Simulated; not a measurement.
# Silicon tetrafluoride (SiF₄): a spread of methods and bases, part 2 of 2

Gaussian basis; the settings change from run to run. The steps go on from the part before.

### 7 r2SCANh/def2-mTZVPP

Options: D4 dispersion, high accuracy.

Input file in.yaml:

```yaml
crystal:
  periodic: [false, false, false]
  atoms:
    - {symbol: F, position_ang: [0.152968, -0.806368, 1.330417]}
    - {symbol: Si, position_ang: [0.009940, -0.014725, -0.008288]}
    - {symbol: F, position_ang: [-1.037234, 1.129592, 0.173978]}
    - {symbol: F, position_ang: [-0.466935, -0.982434, -1.137625]}
    - {symbol: F, position_ang: [1.391161, 0.600234, -0.399881]}
basis:
  gaussian: {orbitals: def2-mTZVPP}
hamiltonian: {xc: {name: r2SCANh}, dispersion: d4}
accuracy: high
output: {forces: true}
```

Run with:

```sh
$ dft run in.yaml --threads 4 --pin off --events-out ev --progress --plain --max-ram 10444MiB
```

Log, shortened:

```text
Functional definition: r2SCANh
  name "r2SCANh"
  cite "Bursch, Neugebauer, Ehlert & Grimme, J. Chem. Phys. 156, 134105 (2022) doi:10.1063/5.0086040"
  cite "Furness, Kaplan, Ning, Perdew & Sun, J. Phys. Chem. Lett. 11, 8208 (2020) doi:10.1021/acs.jpclett.0c02405"
  cite "Furness, Kaplan, Ning, Perdew & Sun, J. Phys. Chem. Lett. 11, 9248 (2020) doi:10.1021/acs.jpclett.0c03077"
  parent r2scan
[...]
2303 factors; integrals over basis functions are off by at most 3.0e-9 eV
[...]
mean field -18751.69959496 eV, -689.1122497561 hartree, gradient 7.5e-8 eV, S^2 0.000000; 0 other end points of the search recorded, 0 dependent functions left out
[...]
reference -18751.69959559 eV, -689.1122497795 hartree; 25, 25 occupied and 98, 98 virtual orbitals, 2303 factors
Total energy: -18751.72007649 eV, -689.1130024388 hartree
Atom 0 at     0.152968    -0.806368     1.330417 Å, force     0.013328    -0.069670     0.114172 eV/Å
Atom 1 at     0.009940    -0.014725    -0.008288 Å, force     0.001075    -0.000421     0.000216 eV/Å
Atom 2 at    -1.037234     1.129592     0.173978 Å, force    -0.089782     0.099305     0.013436 eV/Å
Atom 3 at    -0.466935    -0.982434    -1.137625 Å, force    -0.043204    -0.083820    -0.095866 eV/Å
Atom 4 at     1.391161     0.600234    -0.399881 Å, force     0.118583     0.054607    -0.031959 eV/Å
Dipole moment:    -0.000094     0.000036    -0.000019 e Å
```

It took 5.5 s on 4 threads of Arm Neoverse V2, shared host; peak memory 0.54 GiB.

Largest force 0.135 eV/Å, dipole 0.00 D.

### 8 LC-wPBE/cc-pVTZ-DK

This run has charge -1, multiplicity 2, density fitting with cc-pVTZ-jkfit, a grid of angular degree 47, relativity set to none.

Edit in.yaml of step 7 so:

```diff
@@ -9,5 +9,6 @@
 basis:
-  gaussian: {orbitals: def2-mTZVPP}
-hamiltonian: {xc: {name: r2SCANh}, dispersion: d4}
-accuracy: high
+  gaussian: {orbitals: cc-pVTZ-DK, fitting: {mean_field: cc-pVTZ-jkfit}, final_grid: {core_spheres: 20, valence_spheres: 16, degree: 47}}
+total_charge: -1
+magnetization: {spin_polarized: true, initial_magnetization: 1}
+hamiltonian: {xc: {name: LC-wPBE}, pseudopotentials: {relativity: none}}
 output: {forces: true}
```

Same command.

Log, shortened:

```text
Functional definition: LC-wPBE
  name "LC-wPBE"
  cite "Vydrov & Scuseria, J. Chem. Phys. 125, 234109 (2006) doi:10.1063/1.2409292"
  cite "Heyd & Scuseria, J. Chem. Phys. 120, 7274 (2004) doi:10.1063/1.1668634"
  cite "Ernzerhof & Perdew, J. Chem. Phys. 109, 3313 (1998) doi:10.1063/1.476928"
  cite "Perdew, Burke & Ernzerhof, Phys. Rev. Lett. 77, 3865 (1996) doi:10.1103/PhysRevLett.77.3865"
  parent pbe
[...]
437 factors; integrals over basis functions are off by at most 8.4e-1 eV
437 factors; integrals over basis functions are off by at most 1.1e-6 eV
[...]
mean field -18741.43933674 eV, -688.7351922213 hartree, gradient 3.7e-5 eV, S^2 0.752870; 2 other end points of the search recorded, 0 dependent functions left out
[...]
reference -18741.43933675 eV, -688.7351922216 hartree; 26, 25 occupied and 128, 129 virtual orbitals, 437 factors
WARN: the results are in doubt because the basis set is contracted for relativity, which is off
Total energy: -18741.43933675 eV, -688.7351922216 hartree
Atom 0 at     0.152968    -0.806368     1.330417 Å, force     0.295080    -1.627604     2.751294 eV/Å
Atom 1 at     0.009940    -0.014725    -0.008288 Å, force    -0.001865     0.000691    -0.000394 eV/Å
Atom 2 at    -1.037234     1.129592     0.173978 Å, force    -2.152626     2.353208     0.374647 eV/Å
Atom 3 at    -0.466935    -0.982434    -1.137625 Å, force    -0.979836    -1.989950    -2.321350 eV/Å
Atom 4 at     1.391161     0.600234    -0.399881 Å, force     2.839247     1.263655    -0.804198 eV/Å
Dipole moment:     0.000302    -0.000114     0.000063 e Å
In doubt: the basis set is contracted for relativity, which is off
```

Wall time 2.6 s (4 threads of Arm Neoverse V2, shared host).

Largest force 3.211 eV/Å, ⟨S²⟩ 0.753. The log holds a warning on this run.

### 9 revPBE0/cc-pCVTZ

Options: high accuracy.

Input file in.yaml:

```yaml
crystal:
  periodic: [false, false, false]
  atoms:
    - {symbol: F, position_ang: [0.152968, -0.806368, 1.330417]}
    - {symbol: Si, position_ang: [0.009940, -0.014725, -0.008288]}
    - {symbol: F, position_ang: [-1.037234, 1.129592, 0.173978]}
    - {symbol: F, position_ang: [-0.466935, -0.982434, -1.137625]}
    - {symbol: F, position_ang: [1.391161, 0.600234, -0.399881]}
basis:
  gaussian: {orbitals: cc-pCVTZ}
hamiltonian: {xc: {name: revPBE0}}
accuracy: high
output: {forces: true}
```

Same command.

Log, shortened:

```text
Functional definition: revPBE0
  name "revPBE0"
  cite "Zhang & Yang, Phys. Rev. Lett. 80, 890 (1998) doi:10.1103/PhysRevLett.80.890"
  cite "Adamo & Barone, J. Chem. Phys. 110, 6158 (1999) doi:10.1063/1.478522"
  cite "Perdew, Burke & Ernzerhof, Phys. Rev. Lett. 77, 3865 (1996) doi:10.1103/PhysRevLett.77.3865"
[...]
3353 factors; integrals over basis functions are off by at most 2.1e-8 eV
[...]
mean field -18750.17562855 eV, -689.0562450236 hartree, gradient 1.0e-8 eV, S^2 0.000000; 0 other end points of the search recorded, 0 dependent functions left out
[...]
reference -18750.17563143 eV, -689.0562451296 hartree; 25, 25 occupied and 206, 206 virtual orbitals, 3353 factors
Total energy: -18750.17563143 eV, -689.0562451296 hartree
Atom 0 at     0.152968    -0.806368     1.330417 Å, force     0.018819    -0.099989     0.165374 eV/Å
Atom 1 at     0.009940    -0.014725    -0.008288 Å, force     0.001089    -0.000426     0.000219 eV/Å
Atom 2 at    -1.037234     1.129592     0.173978 Å, force    -0.129842     0.143102     0.020367 eV/Å
Atom 3 at    -0.466935    -0.982434    -1.137625 Å, force    -0.061491    -0.120855    -0.139051 eV/Å
Atom 4 at     1.391161     0.600234    -0.399881 Å, force     0.171425     0.078168    -0.046909 eV/Å
Dipole moment:    -0.000094     0.000036    -0.000019 e Å
```

Wall time 9 s (4 threads of Arm Neoverse V2, shared host); peak memory 1.1 GiB.

Largest force 0.194 eV/Å, dipole 0.00 D.

### 10 wB97/cc-pVDZ

Set apart from the defaults: charge -1, multiplicity 2, coordinates scaled by 1.12, density fitting with cc-pVTZ-jkfit, the search for lower states set to off.

Input file in.yaml:

```yaml
crystal:
  periodic: [false, false, false]
  atoms:
    - {symbol: F, position_ang: [0.171324, -0.903132, 1.490067]}
    - {symbol: Si, position_ang: [0.011133, -0.016492, -0.009283]}
    - {symbol: F, position_ang: [-1.161702, 1.265143, 0.194855]}
    - {symbol: F, position_ang: [-0.522967, -1.100326, -1.274140]}
    - {symbol: F, position_ang: [1.558100, 0.672263, -0.447866]}
basis:
  gaussian: {orbitals: cc-pVDZ, fitting: {mean_field: cc-pVTZ-jkfit}}
total_charge: -1
magnetization: {spin_polarized: true, initial_magnetization: 1}
hamiltonian: {xc: {name: wB97}}
scf: {lower_state_search: off}
output: {forces: true}
```

Launched as before.

Log, shortened:

```text
Functional definition: wB97
  name "wB97"
  cite "Chai & Head-Gordon, J. Chem. Phys. 128, 084106 (2008) doi:10.1063/1.2834918"
  cite "Becke, J. Chem. Phys. 107, 8554 (1997) doi:10.1063/1.475007"
[...]
  # The coefficients of nought are those of the uniform gas.
[...]
      + integral(e_c_pw_opposite_spin*poly(b97_u_opposite, 1, cos1, cos2, cos3, cos4))
[...]
437 factors; integrals over basis functions are off by at most 1.6e-1 eV
437 factors; integrals over basis functions are off by at most 5.4e-7 eV
[...]
mean field -18747.96005466 eV, -688.9748241851 hartree, gradient 5.4e-6 eV, S^2 0.753147; 0 other end points of the search recorded, 0 dependent functions left out
[...]
reference -18747.96004830 eV, -688.9748239514 hartree; 26, 25 occupied and 48, 49 virtual orbitals, 437 factors
Total energy: -18747.96004830 eV, -688.9748239514 hartree
Atom 0 at     0.171324    -0.903132     1.490067 Å, force     0.017785    -0.095894     0.161560 eV/Å
Atom 1 at     0.011133    -0.016492    -0.009283 Å, force    -0.000044     0.000006    -0.000004 eV/Å
Atom 2 at    -1.161702     1.265143     0.194855 Å, force    -0.126976     0.139184     0.021992 eV/Å
Atom 3 at    -0.522967    -1.100326    -1.274140 Å, force    -0.057657    -0.117494    -0.136628 eV/Å
Atom 4 at     1.558100     0.672263    -0.447866 Å, force     0.166893     0.074198    -0.046920 eV/Å
Dipole moment:     0.000041    -0.000015     0.000008 e Å
Checks for a lower state left out: stability, starts, cluster_reference, orbital_swaps, neighbouring_geometries, increment
```

Run time: 1.2 s. Hardware: 4 threads of Arm Neoverse V2, shared host.

Largest force 0.190 eV/Å, ⟨S²⟩ 0.753.

### 11 All runs side by side

```csv
level,charge,multiplicity,geometry,functions,energy (eV),time
B97/6-31++G**,0,1,shaken,99,-18747.018,0.45 s
revPBE0/def2-mTZVP,0,1,relaxed,98,-18773.537,0.7 s
SVWN5/def2-TZVPP,0,1,relaxed,166,-18658.277,0.45 s
revPBE0/def2-mTZVPP,0,1,relaxed,123,-18750.053,0.65 s
B3LYP5/6-31G,1,2,relaxed,49,-18725.247,1.6 s
r2SCANh/def2-mTZVPP,0,1,relaxed,123,-18751.720,5.5 s
LC-wPBE/cc-pVTZ-DK,-1,2,relaxed,154,-18741.439,2.6 s
revPBE0/cc-pCVTZ,0,1,relaxed,231,-18750.176,9 s
wB97/cc-pVDZ,-1,2,scaled,74,-18747.960,1.2 s
```

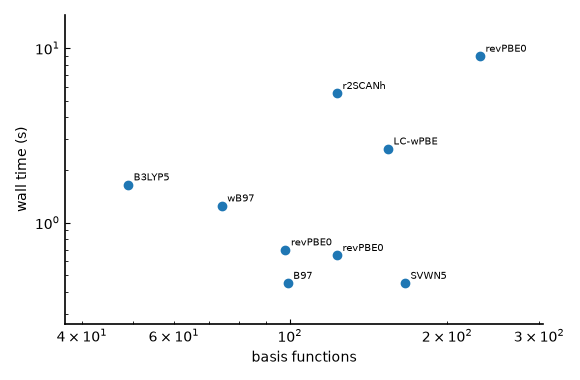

Wall time against the number of basis functions (shared host).

### 12 Summary of results

This closing draws on all 2 parts.

```
                                         quantity                  value
                                             runs                      9
                                         quickest  B97/6-31++G**, 0.45 s
                                          slowest  revPBE0/cc-pCVTZ, 9 s
spread of total energies, same state and geometry               115.3 eV
                  dipole, same state and geometry         0.00 to 0.00 D
```

What this shows: Run time spans a factor of 20, from B97/6-31++G** to revPBE0/cc-pCVTZ. The jobs differ in tasks and options as well as level. Total energies at one charge and spin differ by 115 eV between levels, so only differences within one level mean anything. Some of these runs are scalar-relativistic and others not, which shifts the totals of all-electron atoms past neon by eV; core potentials, where a basis has them, take the core out of the total altogether. At the PBE0-D4/def2-TZVP geometry and in the same state, runs without warnings or point charges leave forces up to 0.46 eV/Å (revPBE0/def2-mTZVP).
